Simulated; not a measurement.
# One shape, several levels: HBr (hydrogen bromide)

Wanted: a comparison of 6 runs (BLYP/STO-3G, CAM-B3LYP/STO-3G, PBE0/STO-3G, revPBE/STO-3G, wB97X/STO-3G, MP2/STO-3G) of HBr (hydrogen bromide). 

Program for the calculation: unnamed code.

35 further runs of the same task are left out: 4 that didn't finish, 31 set aside as unsound or not needed.

**What is known from experiment.**

Compiled equilibrium bond lengths of gaseous HBr are 0.1414 nm from spectroscopy [12] and 1.4145 Å from microwave spectroscopy [14]; a bond length of 1.41 Å is also tabulated [13]. Rotational constants were obtained from infrared line positions of the gas in an absorption cell, with a grating spectrometer that fully separated the lines of the two bromine isotopes [8]. For H⁷⁹Br, B₀ is 8.3516 ± 0.0001 cm⁻¹ and B₁ is 8.1190 ± 0.0001 cm⁻¹; for H⁸¹Br they are 8.3490 ± 0.0002 and 8.1165 ± 0.0002 cm⁻¹ [8]. The derived equilibrium constant of H⁷⁹Br, Bₑ = 8.4678 ± 0.0001 cm⁻¹ [8], is the one that corresponds to a calculated minimum-energy geometry. A compiled B of 8.46 cm⁻¹ [7] lies close to this equilibrium constant and well above B₀. The same infrared study places the fundamental of H⁷⁹Br at 2558.939 ± 0.001 cm⁻¹, and the first overtone at 5027.378 cm⁻¹ for H⁷⁹Br and 5026.636 cm⁻¹ for H⁸¹Br [8]. It also quotes a third overtone of H⁷⁹Br at 9694.495 cm⁻¹ from earlier photographic work [8]. Anharmonic analysis of the band centres gives a harmonic frequency ωₑ of 2649.855 cm⁻¹ for H⁷⁹Br [8]. Anharmonicity thus lowers the fundamental by about 91 cm⁻¹, and a harmonic calculation belongs beside ωₑ. Of the compiled stretching frequencies, 2558 cm⁻¹ for the vapour [18] matches the fundamental and 2650 cm⁻¹ [12] the harmonic value.

The compiled dissociation energies are 87.5 kcal/mol at 298 K [1], 87 kcal/mol [3] and 362 kJ/mol [2], which agree to within about 4 kJ/mol. A static well depth computed without spin-orbit coupling lies higher than the dissociation energy at absolute zero for two reasons: the zero-point energy of the molecule takes away about 16 kJ/mol, and the spin-orbit stabilisation of the free bromine atom about 15 kJ/mol more. At 298 K, thermal enthalpy restores about 4 kJ/mol. The enthalpy of formation of the gas from the elements is compiled as −36.2 kJ/mol [4, 5] and as −8.66 kcal/mol [6], the same value in different units; at 298 K the reference state of bromine is the liquid, so a calculation that starts from gaseous Br₂ must also include its vaporisation. The permanent dipole moment is compiled as 2.74 × 10⁻³⁰ C m [9], 0.82 D [10] and 0.827 D [11], which agree to about one per cent. Mean polarisability volumes are 3.49 Å³ from molar refraction [16], 3.58 × 10⁻²⁴ cm³ in an older compilation [15] and 3.61 × 10⁻²⁴ cm³ [17]; 1 Å³ equals 10⁻²⁴ cm³, so these values span 0.12 Å³. For the deuterated molecule DBr, the magnitude of the ⁷⁹Br nuclear quadrupole coupling is compiled as 533 MHz [19]. Comparison with a computed electric field gradient also requires the quadrupole moment of the ⁷⁹Br nucleus.

Sources

[1] a printed reference work, on bond dissociation energies of gaseous molecules
[2] a printed reference work, on chemical bonds, bond energies and intermolecular forces
[3] a printed reference work, on electronegativity, bond polarity and oxidation numbers
[4] a printed reference work, on thermochemical and physical properties of inorganic compounds
[5] a printed reference work, on standard thermodynamic data of elements and compounds
[6] a printed reference work, on heats and free energies of formation of compounds
[7] a printed reference work, on rotational energy levels and spectroscopy of linear molecules
[8] "Infrared Spectrum of Hydrobromic Aid" (1960, doi:10.6028/jres.064A.039)
[9] a printed reference work, on preparation and properties of halogens and hydrogen halides
[10] a printed reference work, on bond lengths and dipole moments of small molecules
[11] a printed reference work, on permittivity and dipole moments of gases
[12] a printed reference work, on molecular spectroscopy data for small molecules
[13] a printed reference work, on bond energies and bond lengths of simple molecules
[14] a printed reference work, on bond lengths and angles of gas-phase inorganic molecules
[15] a printed reference work, on heats of formation and intermolecular forces of molecules
[16] a printed reference work, on dipole moments and polarizabilities of small molecules
[17] a printed reference work, on molecular dipole moments, polarizabilities and electron affinities
[18] a printed reference work, on XH stretching frequencies of simple hydrides
[19] a printed reference work, on nuclear quadrupole coupling in diatomic halides

This is context; the session makes no direct comparison.

## Step 1: The molecule

The species is HBr (2 atoms), meant as a singlet with charge 0. SMILES: `Br`. The H2–Br1 distance was set to 3.502 Å, away from the relaxed value.

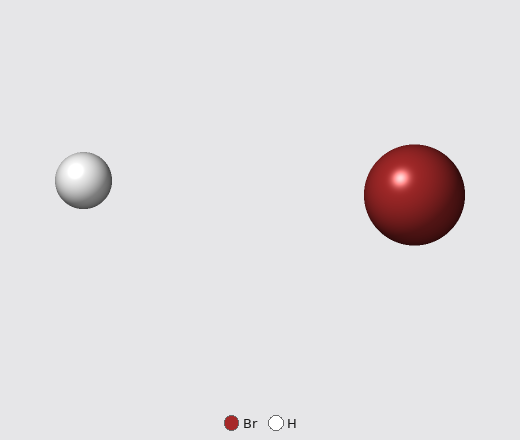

The structure, seen from a chosen angle (bromine red, hydrogen white).

## Step 2: A single-point energy at BLYP/STO-3G (run 1)

File job.yaml:

```yaml
crystal:
  periodic: [false, false, false]
  atoms:
    - symbol: Br
      position_ang: [-2.379606, 0.859802, -1.203363]
    - symbol: H
      position_ang: [0.594900, -0.214950, 0.300840]
basis:
  gaussian:
    orbitals: STO-3G
hamiltonian:
  xc: {name: BLYP}
accuracy: high
```

Run with:

```sh
$ dft run job.yaml --threads 1 --pin off --max-ram 2610MiB --events-out events.jsonl --progress --plain --runs-dir runs
```

The program printed:

```text
Warning: RAYON_NUM_THREADS=1 ignored (pool sized by the plan → 1); use --threads N
Functional definition: BLYP
  name "BLYP"
  parameter beta = 0.0042
  parameter a = 0.04918
  parameter b = 0.132
  parameter c = 0.2533
  parameter d = 0.349
  exchange = b88_x(beta = beta)
  correlation = lyp_c(a = a, b = b, c = c, d = d)
203 factors; integrals over basis functions are off by at most 4.8e-9 eV
mean field evaluation 1: about -69278.8902 eV, gradient 1.4e1 eV
mean field evaluation 2: about -69272.9775 eV, gradient 2.7e0 eV
mean field evaluation 4: about -69272.9773 eV, gradient 2.7e0 eV
mean field evaluation 8: about -69286.5505 eV, gradient 4.3e-5 eV
mean field evaluation 16: about -69283.0704 eV, gradient 2.2e1 eV
mean field -69286.55050611 eV, -2546.2337669890 hartree, gradient 1.1e-8 eV, S^2 0.000000; 1 other end points of the search recorded, 0 dependent functions left out
reference -69286.55053665 eV, -2546.2337681110 hartree; 18, 18 occupied and 1, 1 virtual orbitals, 203 factors
Total energy: -69286.55053665 eV, -2546.2337681110 hartree
```

Run time: 0.58 s. Hardware: 1 thread of Arm Neoverse V1, shared host.

## Step 3: The energy at CAM-B3LYP/STO-3G (run 2)

File in.yaml:

```yaml
crystal:
  periodic: [false, false, false]
  atoms:
    - {symbol: Br, position_ang: [-2.379606, 0.859802, -1.203363]}
    - {symbol: H, position_ang: [0.594900, -0.214950, 0.300840]}
basis:
  gaussian: {orbitals: STO-3G}
hamiltonian: {xc: {name: CAM-B3LYP}}
accuracy: high
```

Run with:

```sh
$ dft run in.yaml --threads 1 --pin off --max-ram 2610MiB --events-out events.jsonl --progress --plain --runs-dir runs
```

The program printed:

```text
Warning: RAYON_NUM_THREADS=1 ignored (pool sized by the plan → 1); use --threads N
Functional definition: CAM-B3LYP
  name "CAM-B3LYP"
  parameter alpha = 0.19
  parameter beta = 0.46
  parameter omega = 0.33/bohr
  parameter ac = 0.81
  exchange = (1 - alpha - beta)*b88_x + beta*b88_x_sr(omega) + alpha*exact_x + beta*exact_x_lr(omega)
  correlation = (1 - ac)*vwn5_c + ac*lyp_c
203 factors; integrals over basis functions are off by at most 4.8e-9 eV
66 factors; integrals over basis functions are off by at most 1.1e-9 eV
mean field evaluation 1: about -69283.1857 eV, gradient 5.1e0 eV
mean field evaluation 2: about -69278.1775 eV, gradient 2.1e0 eV
mean field evaluation 4: about -69278.1777 eV, gradient 2.1e0 eV
mean field evaluation 8: about -69290.3462 eV, gradient 3.8e-2 eV
mean field evaluation 16: about -69287.1722 eV, gradient 1.9e1 eV
mean field -69290.34618088 eV, -2546.3732554637 hartree, gradient 1.8e-9 eV, S^2 0.000000; 1 other end points of the search recorded, 0 dependent functions left out
reference -69290.34619177 eV, -2546.3732558640 hartree; 18, 18 occupied and 1, 1 virtual orbitals, 203 factors
Total energy: -69290.34619177 eV, -2546.3732558640 hartree
```

It took 0.65 s on 1 thread of Arm Neoverse V1, shared host.

Runs 3 to 5 aren't shown in full; the table further down has their settings and results.

## Step 4: The energy at MP2/STO-3G (run 6)

File job.yaml:

```yaml
basis:
  gaussian:
    orbitals: STO-3G
crystal:
  periodic: [false, false, false]
  atoms:
    - symbol: Br
      position_ang: [-2.379606, 0.859802, -1.203363]
    - symbol: H
      position_ang: [0.594900, -0.214950, 0.300840]
correlation:
  method: mp2
  frozen_orbitals: {Br: 9, H: 0}
accuracy: high
```

Run with:

```sh
$ dft run job.yaml --threads 1 --pin off --max-ram 2610MiB --events-out events.jsonl --progress --plain --runs-dir runs
```

The program printed, shortened:

```text
Warning: RAYON_NUM_THREADS=1 ignored (pool sized by the plan → 1); use --threads N
Functional definition: HF
  name "HF"
[...]
203 factors; integrals over basis functions are off by at most 4.8e-9 eV
[...]
mean field -69249.79779976 eV, -2544.8831299422 hartree, gradient 3.9e-8 eV, S^2 0.000000; 5 other end points of the search recorded, 0 dependent functions left out; unrestricted orbitals would lower it
[...]
unrestricted determinant -69255.79475610 eV, -2545.1035140229 hartree, S^2 0.9985
9 core orbitals not correlated: weight in the atoms' cores, before any rotation towards them, 1.000 or more for the frozen orbitals, at most 0.000 for the correlated occupied ones
reference -69249.79779976 eV, -2544.8831299422 hartree; 9, 9 occupied and 1, 1 virtual orbitals, 203 factors
second order -4.47477957 eV of doubles, -0.00000000 eV of singles
WARN: the method's energy lies above the unrestricted determinant's, so it is not that of the lowest state
Total energy: -69254.27257932 eV, -2545.0475750582 hartree
```

Wall time 0.2 s (1 thread of Arm Neoverse V1, shared host).

## Step 5: Overview of the runs

| run | level | frozen core orbitals | energy (Eh) | wall time |
| --- | --- | --- | --- | --- |
| 1 | BLYP/STO-3G | – | -2546.233768 | 0.58 s |
| 2 | CAM-B3LYP/STO-3G | – | -2546.373256 | 0.65 s |
| 3 | PBE0/STO-3G | – | -2546.102504 | 0.54 s |
| 4 | revPBE/STO-3G | – | -2546.128857 | 0.6 s |
| 5 | wB97X/STO-3G | – | -2546.362381 | 2.5 s |
| 6 | MP2/STO-3G | 9 | -2545.047575 | 0.2 s |

## Step 6: Summary of results

| quantity | value |
| --- | --- |
| run 6: total energy | -2545.04758 Eh |
| run 6: correlation energy (9 core orbitals frozen) | -164.4 mEh |

What this shows: Totals of different functionals can't be ranked against each other. In run 6 the log says that unrestricted orbitals would lower the reference, so the values rest on an unstable closed-shell determinant (other closed-shell runs at this shape may share the fault). In runs 1, 2, 3, 4, 5, 6 the basis is minimal, so the values are rough. In runs 1, 2, 3, 4, 5, 6 a closed-shell determinant meets a far-stretched bond, which it describes badly. All runs together took 5.1 s, the longest 2.5 s.
